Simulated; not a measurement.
# CdTe: band edges up the ladder

Aim: the gap, band edges and levels at named points of CdTe.

Computed with the unnamed code (DFT PBEsol, scalar-relativistic, plane waves, PAW, unless a step's input says otherwise).

That is the level of the relaxation; later steps name their own.

1 further run of the same task is left out (set aside as unsound or not needed).

**Measured values to compare with.**

**Q: What is the structure, and how large is the cell?**

A: The phase is cubic zinc blende, space group $F\bar{4}3m$, and the compiled cell edge at room temperature is $a = 6.4805 \pm 0.0004$ Å [1]. A static, zero-kelvin cell should be smaller by several thousandths of an ångström, because thermal expansion and zero-point motion both enlarge the measured one; that is well beyond the quoted uncertainty. In a nanocrystalline quantum-dot film on ZMO/CdS, annealed at low temperature, electron microscopy gives a (111) spacing of about $0.369$ nm [13]. This is a little over 1% below the spacing implied by the bulk cell, and is a doubtful guide to the ideal crystal.

**Q: What are the band gap and the nearby optical energies?**

A: The compiled gap is $1.606$ eV at 2 K [3], and the free-exciton binding energy is $10$ meV [6]. An exciton line therefore lies below the gap by that amount. Spin-orbit splitting raises the valence-band top, so a calculation without it should give a gap larger by about $0.3$ eV, other things being equal. Zero-point motion lowers the measured gap further. The $E_1$ transition is put at $3.44$ eV at 77 K and $3.28$ eV at room temperature [5], a fall of $0.16$ eV on warming.

**Q: What are the zone-centre phonons and the dielectric constants?**

A: Compiled room-temperature Raman values are $140$ cm$^{-1}$ for the TO mode and $169$ cm$^{-1}$ for the LO mode [2]. A second compilation has $140$ and $170$ cm$^{-1}$ [5], and infrared reflectivity also gives $140$ cm$^{-1}$ for TO [10]. The static relative permittivity is $10.2$ [4] and the high-frequency constant $7.2$ [7], both at room temperature. With the TO and LO frequencies above, they satisfy the Lyddane–Sachs–Teller relation to within a few per cent. Like the other figures from reference works, these suit a general comparison better than a fine test.

**Q: How stiff is the crystal, and how do its bands respond to shear?**

A: The compiled elastic constants are $C_{11} = 53.3$, $C_{12} = 36.5$ and $C_{44} = 20.4$ GPa [9]. The first two imply a bulk modulus of about $42$ GPa, as also tabulated [8]. For the valence-band shear deformation potential $b$, one paper quotes two earlier experimental results, $-1.05 \pm 0.01$ eV and $1.24$ eV, the second printed without a minus sign [12]. Their magnitudes differ by roughly $0.2$ eV. The same paper describes its own result as close to the first [12].

**Q: What happens under pressure?**

A: In a Bridgman-grown n-type single crystal compressed at room temperature, resistivity, carrier density and mobility change abruptly at about $4$ GPa [11]. The authors assign this to the transition to the rock-salt phase and find it in agreement with X-ray diffraction [11]. An onset seen on compression can lie above the equilibrium pressure that calculated enthalpies give.

Sources

[1] a printed reference work, on crystal structures and unit cells of minerals
[2] a printed reference work, on zone-centre phonons in semiconductors and insulators
[3] a printed reference work, on properties of compound semiconductors and elemental semiconductors
[4] a printed reference work, on semiconductor lattice properties for microwave transistors
[5] a printed reference work, on Raman scattering in narrow gap semiconductors
[6] a printed reference work, on luminescence-related properties of II-VI compound semiconductors
[7] a printed reference work, on mercury cadmium telluride alloy properties for infrared detectors
[8] a printed reference work, on semiconductor families for infrared photodetectors
[9] a printed reference work, on elastic constants of cubic semiconductor crystals
[10] a printed reference work, on infrared lattice optical properties of polar semiconductors
[11] "Hall-effect and resistivity measurements in CdTe and ZnTe at high pressure: Electronic structure of impurities in the zincblende phase and the semi-metallic or metallic character of the high-pressure phases" (2010, arXiv:1009.4304)
[12] "Angle-resolved optically detected magnetic resonance as a tool for strain determination in nanostructures" (2021, arXiv:2106.06451)
[13] "Study on the Aqueous CdTe Quantum Dots Solar Device Deposited by Blade Coating on Magnesium Zinc Oxide Window Layer" (2022, doi:10.3390/nano12091523)

Compared below:

“Photoluminescence characteristics of Cd1-xMnxTe single crystals grown by the vertical Bridgman method”, 2012, pmc:3275455 reports, for a bulk crystal of CdTe at 0 K: band gap 1.592 eV (an exciton energy, a little under the gap).

The results are compared with them further down.

### Step 1. The starting structure

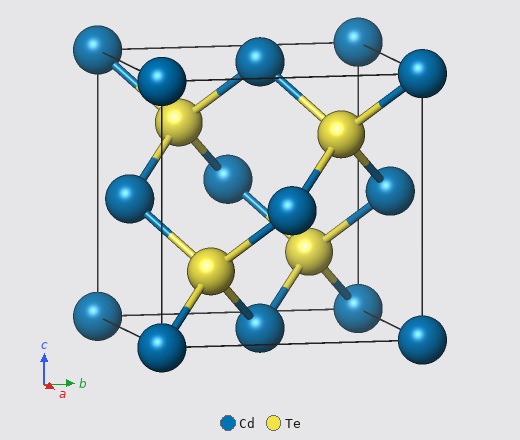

Start, viewed slightly off an axis; cadmium blue, tellurium yellow. Atoms on the faces are drawn again on the opposite ones. The cell drawn here is the conventional one.

Coordinates:

```
CELL_PARAMETERS angstrom
0.00000 3.24467 3.24467
3.24467 0.00000 3.24467
3.24467 3.24467 0.00000
ATOMIC_POSITIONS crystal
Cd 0.00000 0.00000 0.00000
Te 0.25000 0.25000 0.25000
```

It is the result of an earlier relaxation at this level (volume 34.16 Å³/atom; gap on the mesh: 0.65 eV).

### Step 2. Band edges over the whole zone

File input.yaml:

```yaml
crystal:
  lattice:
    - [0.0, 3.2446712972, 3.2446712972]
    - [3.2446712972, 0.0, 3.2446712972]
    - [3.2446712972, 3.2446712972, 0.0]
  atoms:
    - { symbol: Cd, position: [0.0, 0.0, 0.0] }
    - { symbol: Te, position: [0.25, 0.25, 0.25] }
basis:
  ecutwfc: 420
kpoints:
  mp_grid: { grid: [8, 8, 8] }
  band_path: { path: [VBM, CBM], npoints: 2 }
hamiltonian:
  xc: pbesol
scf:
  occupations: { method: gaussian, width: 0.02 }
output:
  forces: true
  stress: true
  eigenvalues: true
```

Launch:

```console
$ dft run input.yaml --threads 2 --pin off --max-ram 5120MiB --backend cpu --events-out ev --progress --plain --runs-dir out
```

Log (excerpt; [...] marks lines left out):

```text
Warning: RAYON_NUM_THREADS=2 ignored (pool sized by the plan → 2); use --threads N
[...]
Pseudopotentials: kind: paw
Pseudopotential: Cd, paw, valence charge 20, recommended cutoff 420 eV (normal), Cd.paw
Pseudopotential: Te, paw, valence charge 16, recommended cutoff 420 eV (normal), Te.paw
Functional definition: PBEsol
[...]
Crystal: 2 atoms, lattice volume = 68.319 Å³
Basis set: ecut = 420 eV, 1363 PW (Γ), exchange–correlation on 64×64×64 points (8 copies of the dense FFT grid, shifted against one another)
Bands: 22, of which v1, the nominal top of the filled ones, is band 18 counted from 1 (17 counted from 0)
Symmetry: 24 space group operations
Space group: F-43m (ITA 216), of the structure as read, at distance tolerance 4.1e-5 Å
k-points: 29 of 512 (time reversal used)
[...]
SCF iter   1: F=—  HF=-15086.347191 eV  |F-HF|=—  |Δ(HF+E_count)|=         —  Δρ=3.88e-3  dr2=1.36e-2  ethr=1.77e-3  ⟨swp⟩=6.3  Hψ=3044  notcnv=0
[...]
SCF iter   7: F=-15086.343155 eV  HF=-15086.343155 eV  |F-HF|=2.53e-8  |Δ(HF+E_count)|=   1.29e-7  Δρ=6.85e-6  dr2=1.78e-8  ethr=2.78e-10  ⟨swp⟩=2.9  Hψ=2352  notcnv=0
[...]
NSCF: frozen V_eff on 16 k-points
NSCF: frozen V_eff on 16 k-points
NSCF: frozen V_eff on 7 k-points
NSCF: frozen V_eff on 2 k-points
NSCF: frozen V_eff on 2 k-points
NSCF: frozen V_eff on 2 k-points
NSCF: frozen V_eff on 2 k-points
NSCF: frozen V_eff on 2 k-points
NSCF: frozen V_eff on 2 k-points
NSCF: frozen V_eff on 3 k-points
SCF converged after 7 iterations
Free energy (F): -15086.343155 eV
[...]
E sigma→0 (E₀):  -15086.343155 eV
Fermi energy:    7.590572 eV
[...]
--- Forces (eV/Å), atoms counted from 1 ---
  atom   1  Cd     0.00000000    -0.00000000    -0.00000000
  atom   2  Te    -0.00000000     0.00000000     0.00000000
[...]
--- Stress (GPa, compression-positive) ---
       -0.001956       0.000000      -0.000000
       -0.000000      -0.001956       0.000000
        0.000000       0.000000      -0.001956
  P = ⅓ Tr σ = -0.0020 GPa (-0.020 kbar)
--- Band table (eV; the first three rows and the last of 29) ---
  k-point 0: bands = ["-94.7087", "-55.8014", "-55.8014", "-55.8014", "-28.7094", "-28.7094", "-28.7094", "-28.7011", "-28.7011", "-3.9269", "-0.9678", "-0.9678", "-0.9678", "-0.7054", "-0.7054", "7.2660", "7.2660", "7.2660", "7.9145", "11.8361", "11.8361", "11.8361"]
[...]
```

Run time: 1.4 s. Hardware: 2 threads of AMD EPYC 9R45 (Zen 5), shared host; peak memory 0.43 GiB.

### Step 3. Levels with PBEsol on the hybrid's mesh

Changes to input.yaml since step 2:

```diff
@@ -11,4 +11,12 @@
 kpoints:
-  mp_grid: { grid: [8, 8, 8] }
-  band_path: { path: [VBM, CBM], npoints: 2 }
+  mp_grid: { grid: [4, 4, 4] }
+  band_path:
+    path:
+      - [0.0, 0.0, 0.0]
+      - [-0.5, -0.5, 0.0]
+      - [-0.375, -0.375, 0.25]
+      - [-0.375, 0.0, 0.375]
+      - [0.0, 0.0, 0.5]
+      - [-0.5, -0.25, 0.25]
+    npoints: 1
 hamiltonian:
@@ -17,2 +25,3 @@
   occupations: { method: gaussian, width: 0.02 }
+  n_extra_bands: 4
 output:
```

Launch:

```console
$ dft run input.yaml --threads 2 --pin off --max-ram 5120MiB --backend cpu --events-out ev --progress --plain --runs-dir out
```

Log (excerpt; [...] marks lines left out):

```text
Warning: RAYON_NUM_THREADS=2 ignored (pool sized by the plan → 2); use --threads N
scf.n_extra_bands = 4 over 18 filled bands (N_el = 36.0): the run solves 22 bands
[...]
Pseudopotentials: kind: paw
Pseudopotential: Cd, paw, valence charge 20, recommended cutoff 420 eV (normal), Cd.paw
Pseudopotential: Te, paw, valence charge 16, recommended cutoff 420 eV (normal), Te.paw
Functional definition: PBEsol
[...]
Crystal: 2 atoms, lattice volume = 68.319 Å³
Basis set: ecut = 420 eV, 1363 PW (Γ), exchange–correlation on 64×64×64 points (8 copies of the dense FFT grid, shifted against one another)
Bands: 22, of which v1, the nominal top of the filled ones, is band 18 counted from 1 (17 counted from 0)
Symmetry: 24 space group operations
Space group: F-43m (ITA 216), of the structure as read, at distance tolerance 4.1e-5 Å
k-points: 8 of 64 (time reversal used)
[...]
SCF iter   1: F=—  HF=-15086.279959 eV  |F-HF|=—  |Δ(HF+E_count)|=         —  Δρ=3.29e-3  dr2=7.66e-3  ethr=1.77e-3  ⟨swp⟩=6.1  Hψ=834  notcnv=0
[...]
SCF iter   6: F=-15086.277444 eV  HF=-15086.277444 eV  |F-HF|=3.22e-9  |Δ(HF+E_count)|=   1.46e-7  Δρ=3.12e-6  dr2=5.30e-9  ethr=1.94e-10  ⟨swp⟩=3.2  Hψ=688  notcnv=0
[...]
NSCF: frozen V_eff on 6 k-points
SCF converged after 6 iterations
Free energy (F): -15086.277444 eV
[...]
E sigma→0 (E₀):  -15086.277444 eV
Fermi energy:    7.611723 eV
[...]
--- Forces (eV/Å), atoms counted from 1 ---
  atom   1  Cd     0.00000000    -0.00000000    -0.00000000
  atom   2  Te    -0.00000000     0.00000000    -0.00000000
[...]
--- Stress (GPa, compression-positive) ---
        0.231967      -0.000000       0.000000
       -0.000000       0.231967       0.000000
       -0.000000       0.000000       0.231967
  P = ⅓ Tr σ = 0.2320 GPa (2.320 kbar)
--- Band table (eV; the first three rows and the last of 8) ---
[... band rows left out ...]
[...]
```

Wall time 0.44 s (2 threads of AMD EPYC 9R45 (Zen 5), shared host); peak memory 0.39 GiB.

Levels at named points, in eV from the top of the last band filled by count:

| point | band 16 | band 17 | band 18 | band 19 | band 20 | band 21 |
| --- | --- | --- | --- | --- | --- | --- |
| Γ | 0.00 | 0.00 | 0.00 | 0.63 | 4.55 | 4.55 |
| X | -4.33 | -1.87 | -1.87 | 2.49 | 2.60 | 8.68 |
| U | -4.24 | -2.57 | -1.55 | 2.81 | 4.44 | 7.24 |
| K | -4.24 | -2.57 | -1.55 | 2.81 | 4.44 | 7.24 |
| L | -4.45 | -0.78 | -0.78 | 1.72 | 5.14 | 5.14 |
| W | -4.21 | -2.34 | -2.21 | 4.20 | 4.58 | 5.46 |

### Step 4. Levels with HSE06

Changes to input.yaml since step 3:

```diff
@@ -22,9 +22,7 @@
 hamiltonian:
-  xc: pbesol
+  xc: hse06
 scf:
-  occupations: { method: gaussian, width: 0.02 }
+  occupations: { method: fixed }
   n_extra_bands: 4
 output:
-  forces: true
-  stress: true
   eigenvalues: true
```

Launch:

```console
$ dft run input.yaml --threads 2 --pin off --max-ram 5120MiB --backend cpu --events-out ev --progress --plain --runs-dir out
```

Log:

```text
Warning: RAYON_NUM_THREADS=2 ignored (pool sized by the plan → 2); use --threads N
scf.n_extra_bands = 4 over 18 filled bands (N_el = 36.0): the run solves 22 bands
Engine: dft, x86_64-unknown-linux-gnu
Pseudopotentials: kind: paw
Pseudopotential: Cd, paw, valence charge 20, recommended cutoff 420 eV (normal), Cd.paw
Pseudopotential: Te, paw, valence charge 16, recommended cutoff 420 eV (normal), Te.paw
Functional definition: HSE06
  parameter a = 0.25
  parameter omega = 0.11/bohr
  exchange = pbe_x - a*pbe_x_sr(omega) + a*exact_x_sr(omega)
  correlation = pbe_c
davidson cushion auto → on  (no smearing: the cushion is to keep the highest requested band from converging to the state above it; pin scf.eigensolver.cushion to override)
Crystal: 2 atoms, lattice volume = 68.319 Å³
Basis set: ecut = 420 eV, 1363 PW (Γ)
Bands: 22, of which v1, the nominal top of the filled ones, is band 18 counted from 1 (17 counted from 0)
Symmetry: 24 space group operations
Space group: F-43m (ITA 216), of the structure as read, at distance tolerance 4.1e-5 Å
k-points: 8 of 64 (time reversal used)
Non-local potential: Cd, projectors of the file, l = 0: 3, l = 1: 2, l = 2: 2, l = 3: 1
Non-local potential: Te, projectors of the file, l = 0: 2, l = 1: 2, l = 2: 2, l = 3: 2
PAW form: soft (Blöchl's): semilocal exchange-correlation on the pseudo side does not see the compensation charge
PAW frozen core: Cd, regenerated for the run's functional, and the local potential with it (the file was generated under x = pbe(κ = 0.804, μ = 0.2195149727645171), c = pbe(β = 0.06672455060314922))
PAW frozen core: Te, regenerated for the run's functional, and the local potential with it (the file was generated under x = pbe(κ = 0.804, μ = 0.2195149727645171), c = pbe(β = 0.06672455060314922))
PAW one-centre angular grid: Cd, 590 points (default); XC on 64 Gauss nodes
PAW one-centre angular grid: Te, 590 points (default); XC on 64 Gauss nodes
Initial density: superposition of atomic densities (neutral atoms: chi_scale 0, normalization atom), corrected by the library's trained network
Initial wavefunctions: pseudopotential atomic-orbital guess
Functional: x = pbe(κ = 0.804, μ = 0.2195149727645171), c = pbe(β = 0.06672455060314922), warm-up for x = pbe(κ = 0.804, μ = 0.2195149727645171) + 0.25 (exact − pbe) at short range (hse, ω = 0.20786987370883472 Å⁻¹), c = pbe(β = 0.06672455060314922); HSE06 as pw.x's `hse` composes it (authors' and Libxc's form: `xc: wpbeh`)
SCF iter   1: F=—  HF=-15235.247743 eV  |F-HF|=—  |Δ(HF+E_count)|=         —  Δρ=8.75e-4  dr2=7.52e-4  ethr=1.77e-3  ⟨swp⟩=8.1  Hψ=793  notcnv=0
preconditioner: auto → none  [insulator: Δε(μ)=0.739 eV  Ē_g=11.345 eV  n_scr=14 (ndim 8)  ℏωp=19.1 eV  f_vac=0.191]
iter 2 solved again at ethr=3.41e-8 eV; its pass at ethr=2.09e-6 eV (dr2=1.23e-5 eV) is discarded
SCF iter   2: F=-15235.248000 eV  HF=-15235.247933 eV  |F-HF|=6.76e-5  |Δ(HF+E_count)|=   1.90e-4  Δρ=1.68e-4  dr2=1.24e-5  ethr=3.41e-8  ⟨swp⟩=3.1  Hψ=1049  notcnv=0
SCF 1 stopped early in 2 iterations: F = -15235.248000 eV  dr2 = 1.24e-5
Initial density: handed on by an earlier stage of this run
Initial wavefunctions: those handed on with the density
Functional: x = pbe(κ = 0.804, μ = 0.2195149727645171) + 0.25 (exact − pbe) at short range (hse, ω = 0.20786987370883472 Å⁻¹), c = pbe(β = 0.06672455060314922); HSE06 as pw.x's `hse` composes it (authors' and Libxc's form: `xc: wpbeh`)
Exchange kernel: α = 0.2500, screened, ω = 0.2079 Å⁻¹, Wigner–Seitz truncation, v(0) = 1040.2481 eV·Å³, q-mesh 4×4×4, nearest image of the exchange supercell L = 18.35 Å, pair-density grid 18×18×18, without the augmentation charges, whose exchange is taken in its separable form by FFT convolution over the k-point mesh (sized by the pseudopotential files, 27×27×27 at the most), smooth part of the exact exchange by density-matrix convolution
Frozen-core exchange: fock
SCF iter   1: F=—  HF=-15243.577196 eV  |F-HF|=—  |Δ(HF+E_count)|=         —  Δρ=5.66e-3  dr2=1.64e-2  ethr=3.44e-7  ⟨swp⟩=7.8  Hψ=901  notcnv=0
preconditioner: auto → none  [insulator: Δε(μ)=1.581 eV  Ē_g=13.180 eV  n_scr=14 (ndim 8)  ℏωp=19.1 eV  f_vac=0.191]
SCF iter   2: F=—  HF=-15243.573091 eV  |F-HF|=—  |Δ(HF+E_count)|=   4.11e-3  Δρ=2.02e-3  dr2=1.84e-3  ethr=3.44e-7  ⟨swp⟩=4.0  Hψ=689  notcnv=0
SCF iter   3: F=—  HF=-15243.580160 eV  |F-HF|=—  |Δ(HF+E_count)|=   7.07e-3  Δρ=1.43e-3  dr2=8.36e-4  ethr=3.44e-7  ⟨swp⟩=4.2  Hψ=673  notcnv=0
SCF iter   4: F=—  HF=-15243.580032 eV  |F-HF|=—  |Δ(HF+E_count)|=   1.27e-4  Δρ=3.97e-4  dr2=6.76e-5  ethr=3.44e-7  ⟨swp⟩=3.4  Hψ=519  notcnv=0
SCF iter   5: F=—  HF=-15243.580159 eV  |F-HF|=—  |Δ(HF+E_count)|=   1.26e-4  Δρ=1.33e-4  dr2=1.02e-5  ethr=1.49e-7  ⟨swp⟩=3.4  Hψ=472  notcnv=0
SCF iter   6: F=-15243.580156 eV  HF=-15243.580156 eV  |F-HF|=9.00e-8  |Δ(HF+E_count)|=   2.54e-6  Δρ=1.67e-5  dr2=1.15e-6  ethr=2.55e-8  ⟨swp⟩=3.0  Hψ=470  notcnv=0
SCF 2 stopped early in 6 iterations: F = -15243.580156 eV  dr2 = 1.15e-6
hybrid outer 1: dexx = +8.525e-3 eV, tail = 7.07e-5 eV
Exchange kernel: α = 0.2500, screened, ω = 0.2079 Å⁻¹, Wigner–Seitz truncation, v(0) = 1040.2481 eV·Å³, q-mesh 4×4×4, nearest image of the exchange supercell L = 18.35 Å, pair-density grid 18×18×18, without the augmentation charges, whose exchange is taken in its separable form by FFT convolution over the k-point mesh (sized by the pseudopotential files, 27×27×27 at the most), smooth part of the exact exchange by density-matrix convolution
Frozen-core exchange: fock
SCF iter   1: F=—  HF=-15243.580302 eV  |F-HF|=—  |Δ(HF+E_count)|=         —  Δρ=4.62e-5  dr2=1.01e-6  ethr=9.82e-7  ⟨swp⟩=2.6  Hψ=399  notcnv=0
preconditioner: auto → none  [insulator: Δε(μ)=1.639 eV  Ē_g=13.124 eV  n_scr=14 (ndim 8)  ℏωp=19.1 eV  f_vac=0.193]
SCF iter   2: F=—  HF=-15243.580301 eV  |F-HF|=—  |Δ(HF+E_count)|=   5.68e-8  Δρ=1.76e-5  dr2=1.79e-7  ethr=2.69e-9  ⟨swp⟩=4.0  Hψ=589  notcnv=0
iter 3 solved again at ethr=1.23e-11 eV; its pass at ethr=3.90e-10 eV (dr2=4.44e-9 eV) is discarded
SCF iter   3: F=-15243.580301 eV  HF=-15243.580301 eV  |F-HF|=3.95e-10  |Δ(HF+E_count)|=   4.15e-8  Δρ=4.66e-6  dr2=2.79e-8  ethr=1.23e-11  ⟨swp⟩=2.5  Hψ=874  notcnv=0
SCF 3 converged in 3 iterations: F = -15243.580301 eV  dr2 = 2.79e-8
hybrid outer 2: dexx = +3.186e-7 eV, tail = 8.11e-8 eV, Δε = 2.19e-3 eV (about 1.30e-4 eV left of the loop's levels)
NSCF: frozen V_eff on 6 k-points
hybrid SCF converged: 2 outer / 9 inner (+2 warm-up), last move |dexx| = 3.19e-7 eV, tail = 8.11e-8 eV
Stability not checked: this state was not tested for a lower state beside it, because the functional holds exact exchange (a hybrid, or Hartree-Fock), whose exchange loop this test does not read (fock_operator; see scf.lower_state_search)
Free energy (F): -15243.580302 eV
Frozen-core exchange: fock
Harris-Foulkes:  -15243.580302 eV  (|F-HF|=3.95e-10)
Internal energy: -15243.580302 eV  (E = F + TS)
E sigma→0 (E₀):  -15243.580302 eV
Fermi energy:    6.931151 eV
--- Per-component energies (eV) ---
  E_band       = -880.703176
  E_kinetic    = 686.513296
  E_local      = -5431.127453  (includes V_loc(G=0)·N_el)
  E_nonlocal   = -277.177564
  E_hartree    = 2742.161702
  E_xc         = -241.195824
  E_vxc        = -259.259332  (∫ρ·V_xc dr)
  E_exx        = -133.537202  (= α·E_x^exact, valence–valence)
  E_paw        = -8682.042166  (= ΣΔE_a)
  E_vpaw       = -816.904558  (= ΣTr[D̂ρ^β])
  E_aug_tail   = -0.000163  (compensation charges beyond the density's cutoff)
  E_ewald      = -3906.392213
  E_core_change = -0.782715  (= ΣΔE_core)
  E_smearing   = -0.000000  (= −TS)
  E_closure    = -0.000000  (closes the sum)
  Σ components = -15243.580302   (vs F -15243.580302, Δ=-1.82e-12)
--- Band table (eV; the first three rows and the last of 8) ---
  k-point 0: bands = ["-100.4110", "-60.1303", "-60.1303", "-60.1303", "-31.2952", "-31.2952", "-31.2952", "-31.2850", "-31.2850", "-5.2011", "-2.6992", "-2.6992", "-2.6992", "-2.4382", "-2.4382", "6.9312", "6.9312", "6.9312", "8.5700", "12.4006", "12.4006", "12.4006"]
  k-point 1: bands = ["-100.4110", "-60.1303", "-60.1303", "-60.1302", "-31.2952", "-31.2951", "-31.2951", "-31.2849", "-31.2849", "-5.0019", "-2.6643", "-2.6643", "-2.4547", "-2.4389", "-2.4389", "4.0980", "6.4805", "6.4805", "9.7714", "12.9790", "12.9790", "13.1763"]
  k-point 2: bands = ["-100.4110", "-60.1303", "-60.1303", "-60.1300", "-31.2952", "-31.2950", "-31.2950", "-31.2848", "-31.2848", "-4.8210", "-2.6367", "-2.6367", "-2.4312", "-2.4312", "-1.9809", "2.2240", "6.1098", "6.1098", "9.5831", "12.9863", "12.9863", "14.8645"]
  k-point 7: bands = ["-100.4110", "-60.1302", "-60.1302", "-60.1300", "-31.2953", "-31.2951", "-31.2947", "-31.2848", "-31.2847", "-4.7168", "-2.5814", "-2.5706", "-2.4682", "-2.4376", "-1.7110", "2.5149", "4.4480", "4.6201", "12.1715", "12.3560", "13.4403", "14.0675"]
```

Wall time 9.8 s (2 threads of AMD EPYC 9R45 (Zen 5), shared host); peak memory 1 GiB.

Levels at named points, in eV from the top of the last band filled by count:

```
point  band 16  band 17  band 18  band 19  band 20  band 21
    Γ     0.00     0.00     0.00     1.64     5.47     5.47
    X    -4.58    -1.98    -1.98     3.29     3.46     9.91
    U    -4.45    -2.72    -1.64     3.67     5.39     8.31
    K    -4.45    -2.72    -1.64     3.67     5.39     8.31
    L    -4.71    -0.82    -0.82     2.65     6.06     6.06
    W    -4.42    -2.48    -2.31     5.24     5.42     6.51
```

### Step 5. All levels side by side

| level | k mesh | gap (eV) | least direct gap (eV) | top at | bottom at | CPU time (s) |
| --- | --- | --- | --- | --- | --- | --- |
| PBEsol on the hybrid's mesh | 4×4×4 | 0.63 | 0.63 | Γ | Γ | 0.76 |
| HSE06 | 4×4×4 | 1.64 | 1.64 | Γ | Γ | 19 |

Gaps are by band count over the mesh and the named points; a gap of 0 means that the bands overlap or touch.

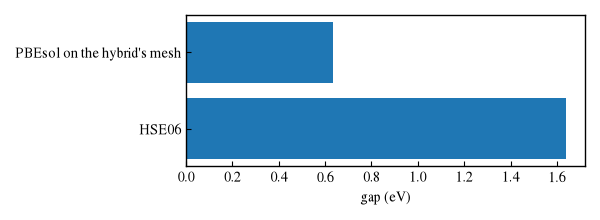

The gap at each level.

### Step 6. Summary of results

| quantity | value |
| --- | --- |
| gap, HSE06 | 1.64 eV, direct |

What this shows: At HSE06 the gap is 1.64 eV, from Γ to Γ. Against the measured gap of CdTe, 1.592 eV (an exciton energy, a little under the gap; 0 K; “Photoluminescence characteristics of Cd1-xMnxTe single crystals grown by the vertical Bridgman method”, 2012, pmc:3275455), the calculated 1.64 eV is off by +0.05 eV. That is HSE06, the nearest rung, at the geometry relaxed with PBEsol, without temperature or excitons. These runs have no spin-orbit coupling; with Te it would split and shift bands.
